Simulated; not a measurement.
# SiC: B on a C site, part 2 of 4

Aim: make a B on a C site in a supercell of 32 atoms of SiC, relax it, in the charges 0, -1, and find its formation energy, moment and surroundings.

DFT PBE, scalar-relativistic, plane waves, PAW.

### Step 3. Full relaxation

Contents of input.yaml:

```yaml
crystal:
  lattice:
    - [3.07569415, 0.0, 0.0]
    - [-1.53784707, 2.66362927, 0.0]
    - [0.0, 0.0, 10.07064648]
  atoms:
    - { symbol: Si, position: [0.66666667, 0.33333333, 0.93784198] }
    - { symbol: Si, position: [0.33333333, 0.66666667, 0.43784198] }
    - { symbol: Si, position: [0.0, 0.0, 0.68789438] }
    - { symbol: Si, position: [0.0, 0.0, 0.18789438] }
    - { symbol: C, position: [0.66666667, 0.33333333, 0.74980259] }
    - { symbol: C, position: [0.33333333, 0.66666667, 0.24980259] }
    - { symbol: C, position: [0.0, 0.0, 0.50046005] }
    - { symbol: C, position: [0.0, 0.0, 0.00046005] }
basis:
  ecutwfc: 420
kpoints:
  mp_grid: { grid: [12, 12, 4] }
hamiltonian:
  xc: pbe
scf:
  occupations: { method: gaussian, width: 0.02 }
output:
  forces: true
  stress: true
  eigenvalues: true
  write_density: true
  write_potential: true
  elf: true
  volumetric_format: npy
relax:
  adjacent_minimum: "off"
  f_tol: 0.005
  max_steps: 80
  cell: { stress_tol: 0.05 }
```

Command:

```bash
$ dft run input.yaml --threads 4 --pin off --max-ram 8192MiB --backend cpu --events-out ev --progress --plain --runs-dir out
```

Standard output:

```text
Warning: RAYON_NUM_THREADS=4 ignored (pool sized by the plan → 4); use --threads N
Engine: dft, x86_64-unknown-linux-gnu
Pseudopotentials: kind: paw
Pseudopotential: Si, paw, valence charge 4, recommended cutoff 420 eV (normal), Si.paw
Pseudopotential: C, paw, valence charge 4, recommended cutoff 420 eV (normal), C.paw
Functional definition: PBE
  parameter kappa = 0.804
  parameter beta = 0.06672455060314922
  exchange = pbe_x(kappa = kappa, mu = beta*pi^2/3)
  correlation = pbe_c(beta = beta)
Crystal: 8 atoms, lattice volume = 82.504 Å³
Basis set: ecut = 420 eV, 1605 PW (Γ), exchange–correlation on 48×48×144 points (8 copies of the dense FFT grid, shifted against one another)
Bands: 24, of which v1, the nominal top of the filled ones, is band 16 counted from 1 (15 counted from 0)
Symmetry: 12 space group operations
Space group: P63mc (ITA 186), of the structure as read, at distance tolerance 4.4e-5 Å
k-points: 57 of 576 (time reversal used)
Non-local potential: Si, projectors of the file, l = 0: 2, l = 1: 2, l = 2: 2
Non-local potential: C, projectors of the file, l = 0: 2, l = 1: 2, l = 2: 1
PAW form: soft (Blöchl's): semilocal exchange-correlation on the pseudo side does not see the compensation charge
PAW one-centre angular grid: Si, 110 points (default); XC on 64 Gauss nodes
PAW one-centre angular grid: C, 110 points (default); XC on 64 Gauss nodes
Initial density: superposition of atomic densities (neutral atoms: chi_scale 0, normalization atom), corrected by the library's trained network
Initial wavefunctions: pseudopotential atomic-orbital guess
Functional: x = pbe(κ = 0.804, μ = 0.2195149727645171), c = pbe(β = 0.06672455060314922)
SCF iter   1: F=—  HF=-3548.628720 eV  |F-HF|=—  |Δ(HF+E_count)|=         —  Δρ=2.68e-3  dr2=6.38e-3  ethr=1.77e-3  ⟨swp⟩=6.4  Hψ=7622  notcnv=0  defer=2
preconditioner: auto → none  [insulator: Δε(μ)=2.199 eV  Ē_g=11.957 eV  σ=0.020 eV  W_gap=1.00  n_scr=6 (ndim 8)  ℏωp=23.1 eV  f_vac=0.000  D(μ)=0.00/eV (n_scr^D=0)  ε∞_Penn≈4.7]
SCF iter   2: F=—  HF=-3548.628400 eV  |F-HF|=—  |Δ(HF+E_count)|=   3.20e-4  Δρ=7.55e-4  dr2=2.35e-4  ethr=1.99e-5  ⟨swp⟩=2.3  Hψ=2854  notcnv=0  defer=163
SCF iter   3: F=—  HF=-3548.628613 eV  |F-HF|=—  |Δ(HF+E_count)|=   2.13e-4  Δρ=3.01e-4  dr2=3.19e-5  ethr=7.33e-7  ⟨swp⟩=2.4  Hψ=2159  notcnv=0  defer=163
SCF iter   4: F=—  HF=-3548.628584 eV  |F-HF|=—  |Δ(HF+E_count)|=   2.87e-5  Δρ=4.53e-5  dr2=2.89e-6  ethr=9.96e-8  ⟨swp⟩=2.0  Hψ=2060  notcnv=0  defer=163
SCF iter   5: F=—  HF=-3548.628584 eV  |F-HF|=—  |Δ(HF+E_count)|=   3.56e-7  Δρ=1.48e-5  dr2=2.08e-7  ethr=9.04e-9  ⟨swp⟩=2.0  Hψ=1826  notcnv=0  defer=163
SCF iter   6: F=-3548.628584 eV  HF=-3548.628584 eV  |F-HF|=1.19e-8  |Δ(HF+E_count)|=   1.45e-7  Δρ=4.00e-6  dr2=7.82e-9  ethr=3.13e-10  ⟨swp⟩=13.1  Hψ=9395  notcnv=0
SCF 1 converged in 6 iterations: F = -3548.628584 eV  dr2 = 7.82e-9
relax step   1: F+E_penalty+E_count = -3548.62858447 eV  Δ(F+E_penalty+E_count) = +0.000e0 eV  max|allowed force component| = 6.177e-3 eV/Å  Δτ_max = 0.0000 Å  P = +3.921 GPa  Ω = 82.504 Å³  (6 SCF iters, dr2 threshold 1.00e-7 eV, accepted)
[... 14 lines left out ...]
relax step   2: F+E_penalty+E_count = -3548.64103109 eV  Δ(F+E_penalty+E_count) = -1.245e-2 eV  max|allowed force component| = 5.822e-3 eV/Å  Δτ_max = 0.0002 Å  P = +1.779 GPa  Ω = 83.284 Å³  energy of the carried Pulay correction = -1.398e-3 eV  (6 SCF iters, dr2 threshold 8.00e-7 eV, accepted)
[... 26 lines left out ...]
relax step   4: F+E_penalty+E_count = -3548.64355733 eV  Δ(F+E_penalty+E_count) = +2.423e-5 eV  max|allowed force component| = 3.377e-3 eV/Å  Δτ_max = 0.0002 Å  P = +0.000 GPa  Ω = 83.960 Å³  energy of the carried Pulay correction = -2.598e-3 eV  (6 SCF iters, accepted)
[... 22 lines left out ...]
relax step   6: F+E_penalty+E_count = -3548.64638150 eV  Δ(F+E_penalty+E_count) = -2.819e-3 eV  max|allowed force component| = 2.828e-4 eV/Å  Δτ_max = 0.0000 Å  P = +0.056 GPa  Ω = 83.960 Å³  stress off target by 5.79e-2 GPa  SCF on the basis re-selected at this cell (its energy is not comparable with the rows above)  (6 SCF iters)
[... 30 lines left out ...]
relax step   8: F+E_penalty+E_count = -3548.64640048 eV  Δ(F+E_penalty+E_count) = -5.402e-5 eV  max|allowed force component| = 1.060e-4 eV/Å  Δτ_max = 0.0000 Å  P = +0.001 GPa  Ω = 83.982 Å³  stress off target by 1.76e-3 GPa  SCF on the basis re-selected at this cell (its energy is not comparable with the rows above)  (8 SCF iters)
[... 1 line left out ...]
SCF converged after 8 iterations
Free energy (F): -3548.646400 eV
Harris-Foulkes:  -3548.646400 eV  (|F-HF|=9.09e-13)
Internal energy: -3548.646400 eV  (E = F + TS)
E sigma→0 (E₀):  -3548.646400 eV
Fermi energy:    10.475329 eV
--- Per-component energies (eV) ---
  E_band       = 110.128983
  E_kinetic    = 539.774565
  E_local      = -422.788137  (includes V_loc(G=0)·N_el)
  E_nonlocal   = 206.616513
  E_hartree    = 129.636579
  E_xc         = -421.022920
  E_vxc        = -436.195668  (∫ρ·V_xc dr)
  E_paw        = -2448.067452  (= ΣΔE_a)
  E_vpaw       = -36.551495  (= ΣTr[D̂ρ^β])
  E_aug_tail   = 0.000048  (compensation charges beyond the density's cutoff)
  E_ewald      = -1132.795596
  E_smearing   = -0.000000  (= −TS)
  E_closure    = 0.000000  (closes the sum)
  Σ components = -3548.646400   (vs F -3548.646400, Δ=0.00e0)
--- Forces (eV/Å), atoms counted from 1 ---
  atom   1  Si     0.00000000    -0.00000000     0.00008642
  atom   2  Si    -0.00000000     0.00000000     0.00008642
  atom   3  Si    -0.00000000     0.00000000     0.00009641
  atom   4  Si     0.00000000    -0.00000000     0.00009641
  atom   5  C      0.00000000    -0.00000000    -0.00010584
  atom   6  C     -0.00000000     0.00000000    -0.00010584
  atom   7  C      0.00000000    -0.00000000    -0.00007637
  atom   8  C     -0.00000000     0.00000000    -0.00007637
  max |Σ_I F_I| component: 1.25e-6 eV/Å
--- Stress (GPa, compression-positive) ---
        0.000918      -0.000000      -0.000000
        0.000000       0.000918      -0.000000
       -0.000000      -0.000000       0.001758
  P = ⅓ Tr σ = 0.0012 GPa (0.012 kbar)
--- Band table (eV; the first three rows and the last of 57) ---
  k-point 0: bands = ["-6.0023", "-4.8391", "-4.8032", "-2.4900", "0.8354", "5.0103", "5.0503", "8.1826", "8.1826", "8.6416", "8.6416", "8.7816", "8.7816", "9.3128", "9.3633", "9.3633", "14.3188", "14.8983", "15.4648", "15.5369", "16.2451", "16.2451", "16.2941", "16.2941"]
  k-point 1: bands = ["-5.9267", "-5.3301", "-4.1926", "-2.8139", "1.2820", "3.6143", "6.4725", "8.2191", "8.2191", "8.4889", "8.4889", "8.8847", "8.9516", "8.9516", "9.3081", "9.3081", "14.3729", "14.7493", "15.7204", "15.7314", "16.2901", "16.2901", "16.3203", "16.3203"]
  k-point 2: bands = ["-5.7013", "-5.7013", "-3.4858", "-3.4858", "2.3174", "2.3174", "7.8248", "7.8248", "8.3252", "8.3252", "8.3252", "8.3252", "9.1576", "9.1576", "9.1576", "9.1576", "14.5271", "14.5271", "15.9660", "15.9660", "16.3445", "16.3445", "16.3445", "16.3445"]
  k-point 56: bands = ["-1.4706", "-1.4706", "-1.3961", "-1.3961", "2.0508", "2.0508", "2.3404", "2.3404", "3.6855", "3.6855", "4.4128", "4.4128", "6.6333", "6.6333", "6.9391", "6.9391", "12.6035", "12.6035", "15.9557", "15.9557", "16.0349", "16.0349", "18.0197", "18.0197"]
--- Relaxed structure (6 steps of the walk, 6 accepted, 2 SCFs on fresh bases) ---
  F+E_penalty+E_count = -3548.64640048 eV   max|allowed force component| = 1.060e-4 eV/Å   (the final SCF, on the basis selected at the relaxed cell)
  cell:  # Å, volume = 83.9820 Å³
    - [3.094120182695973, -2.9040454847044585e-9, 1.6589004684520512e-42]
    - [-1.5470600888330095, 2.679586682028884, -1.5306811222060782e-33]
    - [0.0, -4.599128025738439e-33, 10.129339194688454]
  atoms:
    - { symbol: Si, position: [0.6666666666666666, 0.3333333333333333, 0.9378441882120552] }
    - { symbol: Si, position: [0.3333333333333333, 0.6666666666666666, 0.4378441882120554] }
    - { symbol: Si, position: [2.3903888844133935e-34, 1.8070151173727583e-34, 0.6878995561654933] }
    - { symbol: Si, position: [-3.447599079409541e-34, -2.77228443690906e-34, 0.18789955616549336] }
    - { symbol: C, position: [0.6666666666666666, 0.3333333333333333, 0.7498074458765107] }
    - { symbol: C, position: [0.3333333333333333, 0.6666666666666666, 0.24980744587651066] }
    - { symbol: C, position: [-3.3786427363839294e-34, -9.63724726385892e-35, 0.5004478097459408] }
    - { symbol: C, position: [-7.447734665475476e-35, 9.644014019232603e-35, 0.0004478097459406852] }
```

Run time: 13 s. Hardware: 4 threads of Intel Xeon Platinum 8488C (Sapphire Rapids), shared host; peak memory 0.49 GiB.

The steps of the relaxation:

```csv
step,energy from step 1 (eV/cell),largest force component (eV/Å),pressure (GPa),volume (Å³)
1,0.0000,0.0062,3.92,82.50
2,-0.0124,0.0058,1.78,83.28
3,-0.0150,0.0003,0.04,83.94
4,-0.0150,0.0034,0.00,83.96
5,-0.0150,0.0003,0.00,83.96
6,-0.0178,0.0003,0.06,83.96
7,-0.0178,0.0001,0.00,83.98
8,-0.0178,0.0001,0.00,83.98
```

Step 1 is the start. Steps 6, 8 each repeat the geometry before them on a plane-wave basis chosen anew, so the energy can jump there without any move.

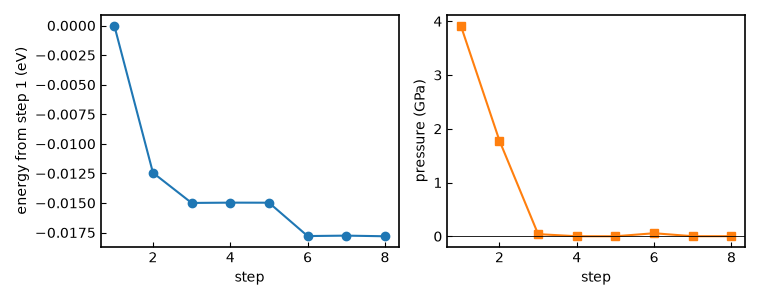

Energy and pressure along the relaxation.

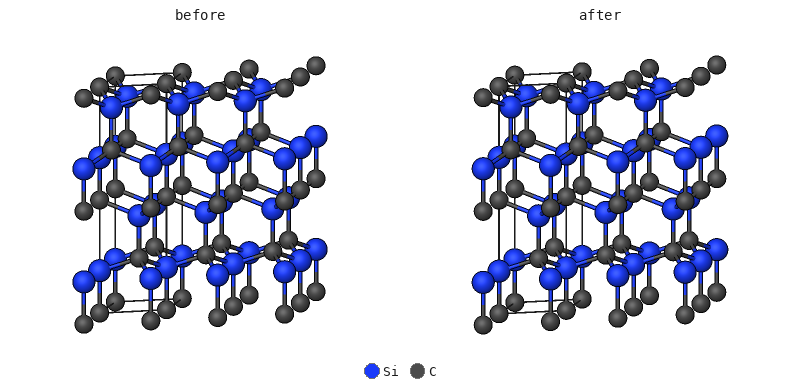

Before and after, at one scale. The change is too small to see at this scale.

|  | before | after | change |
| --- | --- | --- | --- |
| a (Å) | 3.076 | 3.094 | +0.6 % |
| b (Å) | 3.076 | 3.094 | +0.6 % |
| c (Å) | 10.071 | 10.129 | +0.6 % |
| volume (Å³/atom) | 10.31 | 10.50 | +1.8 % |
| shortest distance (Å) | 1.882 | 1.893 | +0.6 % |
| space group (0.01 Å) | P6_3mc | P6_3mc | same |

The run keeps the 12 symmetry operations of the start, so it could not have lowered the symmetry.

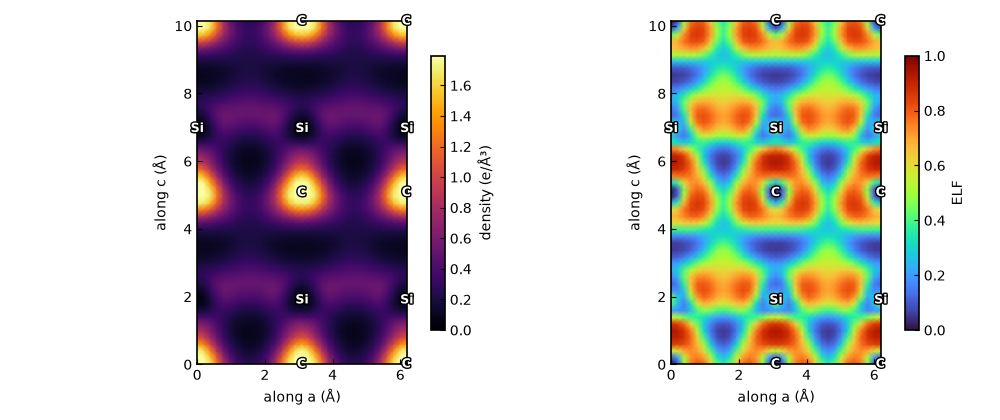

Density (left) and ELF (right) in a lattice plane of the grid's cell (edges 3.09 and 10.13 Å, at 0.000 of the third edge), which holds Si and C. Only atoms in the plane are labelled. Both are smooth fields of the valence electrons: close to the nuclei they are not physical.

The highest ELF values outside the cores: 0.93 on the Si–C line, 0.9 Å from Si.

### Step 4. Variant: symmetry.detect false, ecutrho_ratio 8

Contents of input.yaml:

```yaml
crystal:
  lattice:
    - [3.0941201827, -2.9e-09, 0.0]
    - [-1.5470600888, 2.679586682, 0.0]
    - [0.0, 0.0, 10.1293391947]
  atoms:
    - { symbol: Si, position: [0.6666666667, 0.3333333333, 0.9378441882] }
    - { symbol: Si, position: [0.3333333333, 0.6666666667, 0.4378441882] }
    - { symbol: Si, position: [0.0, 0.0, 0.6878995562] }
    - { symbol: Si, position: [0.0, 0.0, 0.1878995562] }
    - { symbol: C, position: [0.6666666667, 0.3333333333, 0.7498074459] }
    - { symbol: C, position: [0.3333333333, 0.6666666667, 0.2498074459] }
    - { symbol: C, position: [0.0, 0.0, 0.5004478097] }
    - { symbol: C, position: [0.0, 0.0, 0.0004478097] }
  symmetry: { detect: false }
basis:
  ecutwfc: 420
  ecutrho_ratio: 8
kpoints:
  mp_grid: { grid: [12, 12, 4] }
hamiltonian:
  xc: pbe
scf:
  occupations: { method: gaussian, width: 0.02 }
output:
  forces: true
  eigenvalues: true
  stress: true
```

Command:

```bash
$ dft run input.yaml --threads 4 --pin off --max-ram 8192MiB --backend cpu --events-out ev --progress --plain --runs-dir out
```

Standard output (excerpt; [...] marks lines left out):

```text
Warning: RAYON_NUM_THREADS=4 ignored (pool sized by the plan → 4); use --threads N
[...]
[... 4 set-up lines as earlier in the session ...]
[...]
Crystal: 8 atoms, lattice volume = 83.982 Å³
[...]
  atom   5  C     -0.00000006    -0.00000023    -0.00008218
  atom   6  C     -0.00000001     0.00000033    -0.00008098
  atom   7  C      0.00000002    -0.00000026    -0.00010022
  atom   8  C     -0.00000010     0.00000024    -0.00010267
[...]
--- Stress (GPa, compression-positive) ---
        0.000784       0.000000      -0.000000
        0.000000       0.000785       0.000000
       -0.000000       0.000000       0.001642
  P = ⅓ Tr σ = 0.0011 GPa (0.011 kbar)
--- Band table (eV; the first three rows and the last of 292) ---
[... band rows left out ...]
[...]
```

Wall time 7.8 s (4 threads of Intel Xeon Platinum 8488C (Sapphire Rapids), shared host); peak memory 0.82 GiB.

| run | ending | energy change | pressure (GPa) | gap (eV) | force (eV/Å) | cycles | time |
| --- | --- | --- | --- | --- | --- | --- | --- |
| step 3 | converged | 0 | 0.0 | 2.22 | 0.00 | - | 13 s |
| variant | converged | 0.0 meV/atom | 0.0 | 2.22 | 0.00 | 6 | 7.8 s |

Changing the use of symmetry and numerical grids leaves the energy as it was (0.0 meV/atom).

### Step 5. The gap over the whole zone of the host

Contents of input.yaml:

```yaml
crystal:
  lattice:
    - [3.0941201827, -2.9e-09, 0.0]
    - [-1.5470600888, 2.679586682, 0.0]
    - [0.0, 0.0, 10.1293391947]
  atoms:
    - { symbol: Si, position: [0.6666666667, 0.3333333333, 0.9378441882] }
    - { symbol: Si, position: [0.3333333333, 0.6666666667, 0.4378441882] }
    - { symbol: Si, position: [0.0, 0.0, 0.6878995562] }
    - { symbol: Si, position: [0.0, 0.0, 0.1878995562] }
    - { symbol: C, position: [0.6666666667, 0.3333333333, 0.7498074459] }
    - { symbol: C, position: [0.3333333333, 0.6666666667, 0.2498074459] }
    - { symbol: C, position: [0.0, 0.0, 0.5004478097] }
    - { symbol: C, position: [0.0, 0.0, 0.0004478097] }
basis:
  ecutwfc: 420
  xc_grid: 2
kpoints:
  mp_grid: { grid: [12, 12, 4] }
  band_path: { path: [VBM, CBM], npoints: 2 }
hamiltonian:
  xc: pbe
scf:
  occupations: { method: gaussian, width: 0.01 }
output:
  forces: true
  stress: true
  eigenvalues: true
```

Command:

```bash
$ dft run input.yaml --threads 4 --pin off --max-ram 8192MiB --backend cpu --events-out ev --progress --plain --runs-dir out
```

Standard output (excerpt; [...] marks lines left out):

```text
[...]
SCF converged after 6 iterations
Free energy (F): -3548.646400 eV
[...]
E sigma→0 (E₀):  -3548.646400 eV
Fermi energy:    10.475358 eV
[...]
--- Forces (eV/Å), atoms counted from 1 ---
  atom   1  Si     0.00000000     0.00000000     0.00010160
  atom   2  Si     0.00000000    -0.00000000     0.00010160
  atom   3  Si    -0.00000000    -0.00000000     0.00007520
[...]
  atom   6  C     -0.00000000    -0.00000000    -0.00007976
  atom   7  C      0.00000000     0.00000000    -0.00009838
  atom   8  C      0.00000000    -0.00000000    -0.00009838
[...]
--- Stress (GPa, compression-positive) ---
        0.000748      -0.000000       0.000000
       -0.000000       0.000748      -0.000000
        0.000000      -0.000000       0.001577
  P = ⅓ Tr σ = 0.0010 GPa (0.010 kbar)
--- Band table (eV; the first three rows and the last of 57) ---
[... band rows left out ...]
[...]
```

Run time: 4.7 s. Hardware: 4 threads of Intel Xeon Platinum 8488C (Sapphire Rapids), shared host; peak memory 0.47 GiB.

The edges found: valence top at (0.000, 0.000, 0.000), conduction bottom at (0.000, 0.500, 0.000), gap 2.224 eV.

### Step 6. Screening of the host, by linear response

Changes to input.yaml since step 5:

```diff
@@ -16,6 +16,4 @@
   ecutwfc: 420
-  xc_grid: 2
 kpoints:
   mp_grid: { grid: [12, 12, 4] }
-  band_path: { path: [VBM, CBM], npoints: 2 }
 hamiltonian:
@@ -23,6 +21,7 @@
 scf:
-  occupations: { method: gaussian, width: 0.01 }
-output:
-  forces: true
-  stress: true
-  eigenvalues: true
+  occupations: { method: fixed }
+output: {}
+phonons:
+  method: dfpt
+  dielectric: true
+  rigid_motions: translations
```

Command:

```bash
$ dft run input.yaml --threads 4 --pin off --max-ram 8192MiB --backend cpu --events-out ev --progress --plain --runs-dir out
```

Standard output (excerpt; [...] marks lines left out):

```text
Warning: RAYON_NUM_THREADS=4 ignored (pool sized by the plan → 4); use --threads N
[...]
[... 4 set-up lines as earlier in the session ...]
[...]
Crystal: 8 atoms, lattice volume = 83.982 Å³
[...]
        190.49      2             0.0000
        197.93      2             0.0000
        257.53      2             0.0032
        390.16      1             0.0000
        397.83      1             0.0000
        592.68      1             0.0311
        747.53      2             0.1204
        756.51      2             0.0000
        764.66      2             0.0000
        776.83      2           157.6197
        813.66      1             0.0534
        886.85      1             0.0000
        895.34      1             0.0000
        935.21      1            84.5659
```

It took 64 s on 4 threads of Intel Xeon Platinum 8488C (Sapphire Rapids), shared host; peak memory 1.7 GiB.

The static tensor (mean 10.57) goes into the defect inputs, where it screens the image charges.

### Step 7. The perfect supercell

Contents of input.yaml:

```yaml
crystal:
  lattice:
    - [3.0941201777, -5.3591733641, 0.0]
    - [-6.1882403654, 5.8e-09, 0.0]
    - [0.0, 0.0, -10.1293391947]
  atoms:
    - { symbol: Si, position: [0.3333333333, 0.1666666667, 0.0621558118] }
    - { symbol: Si, position: [0.8333333333, 0.1666666667, 0.0621558118] }
    - { symbol: Si, position: [0.3333333333, 0.6666666667, 0.0621558118] }
    - { symbol: Si, position: [0.8333333333, 0.6666666667, 0.0621558118] }
    - { symbol: Si, position: [0.1666666667, 0.3333333333, 0.5621558118] }
    - { symbol: Si, position: [0.6666666667, 0.3333333333, 0.5621558118] }
    - { symbol: Si, position: [0.1666666667, 0.8333333333, 0.5621558118] }
    - { symbol: Si, position: [0.6666666667, 0.8333333333, 0.5621558118] }
    - { symbol: Si, position: [0.5, 0.5, 0.3121004438] }
    - { symbol: Si, position: [1.0, 0.5, 0.3121004438] }
    - { symbol: Si, position: [0.5, 1.0, 0.3121004438] }
    - { symbol: Si, position: [1.0, 1.0, 0.3121004438] }
    - { symbol: Si, position: [0.0, 0.0, 0.8121004438] }
    - { symbol: Si, position: [0.5, 0.0, 0.8121004438] }
    - { symbol: Si, position: [0.0, 0.5, 0.8121004438] }
    - { symbol: Si, position: [0.5, 0.5, 0.8121004438] }
    - { symbol: C, position: [0.3333333333, 0.1666666667, 0.2501925541] }
    - { symbol: C, position: [0.8333333333, 0.1666666667, 0.2501925541] }
    - { symbol: C, position: [0.3333333333, 0.6666666667, 0.2501925541] }
    - { symbol: C, position: [0.8333333333, 0.6666666667, 0.2501925541] }
    - { symbol: C, position: [0.1666666667, 0.3333333333, 0.7501925541] }
    - { symbol: C, position: [0.6666666667, 0.3333333333, 0.7501925541] }
    - { symbol: C, position: [0.1666666667, 0.8333333333, 0.7501925541] }
    - { symbol: C, position: [0.6666666667, 0.8333333333, 0.7501925541] }
    - { symbol: C, position: [0.0, 0.0, 0.4995521903] }
    - { symbol: C, position: [0.5, 0.0, 0.4995521903] }
    - { symbol: C, position: [0.0, 0.5, 0.4995521903] }
    - { symbol: C, position: [0.5, 0.5, 0.4995521903] }
    - { symbol: C, position: [0.5, 0.0, 0.9995521903] }
    - { symbol: C, position: [1.0, 0.0, 0.9995521903] }
    - { symbol: C, position: [0.5, 0.5, 0.9995521903] }
    - { symbol: C, position: [1.0, 0.5, 0.9995521903] }
basis:
  ecutwfc: 420
  xc_grid: 2
kpoints:
  mp_grid: { grid: [4, 4, 2], shift: [0.0, 0.0, 0.0] }
hamiltonian:
  xc: pbe
scf:
  occupations: { method: gaussian, width: 0.01 }
output:
  forces: true
  stress: true
  eigenvalues: true
```

Command:

```bash
$ dft run input.yaml --threads 4 --pin off --max-ram 8192MiB --backend cpu --events-out ev --progress --plain --runs-dir out
```

Standard output (excerpt; [...] marks lines left out):

```text
Warning: RAYON_NUM_THREADS=4 ignored (pool sized by the plan → 4); use --threads N
[...]
[... 4 set-up lines as earlier in the session ...]
[...]
Crystal: 32 atoms, lattice volume = 335.928 Å³
[...]
  atom   5  Si    -0.00000000     0.00000000     0.00245684
  atom   6  Si    -0.00000000     0.00000000     0.00245684
  atom   7  Si    -0.00000000     0.00000000     0.00245684
  atom   8  Si    -0.00000000     0.00000000     0.00245684
[...]
--- Stress (GPa, compression-positive) ---
        0.004473       0.000000       0.000000
        0.000000       0.004473       0.000000
        0.000000       0.000000       0.005373
  P = ⅓ Tr σ = 0.0048 GPa (0.048 kbar)
--- Band table (eV; the first three rows and the last of 8) ---
[...]
```

Run time: 3.1 s. Hardware: 4 threads of Intel Xeon Platinum 8488C (Sapphire Rapids), shared host; peak memory 0.97 GiB.

The supercell's rows, in vectors of the relaxed cell: 0 -2 0; -2 0 0; 0 0 -1.

### Step 8. Making the defect

The atom at (0.333, 0.167, 0.250) of the supercell is replaced. A small random displacement (spread 0.06 Å) lets the symmetry of the site break. Its neighbours are 3 Si at 1.89 Å, 1 Si at 1.91 Å.

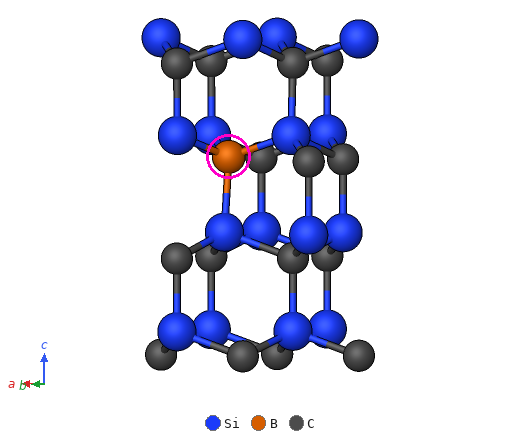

The defect cell at the start, seen from a free direction (silicon blue, boron orange, carbon dark grey). The defect atom is ringed. Each atom of the cell is drawn once, in a box centred on the defect.

(Part 2 of 4 ends here.)
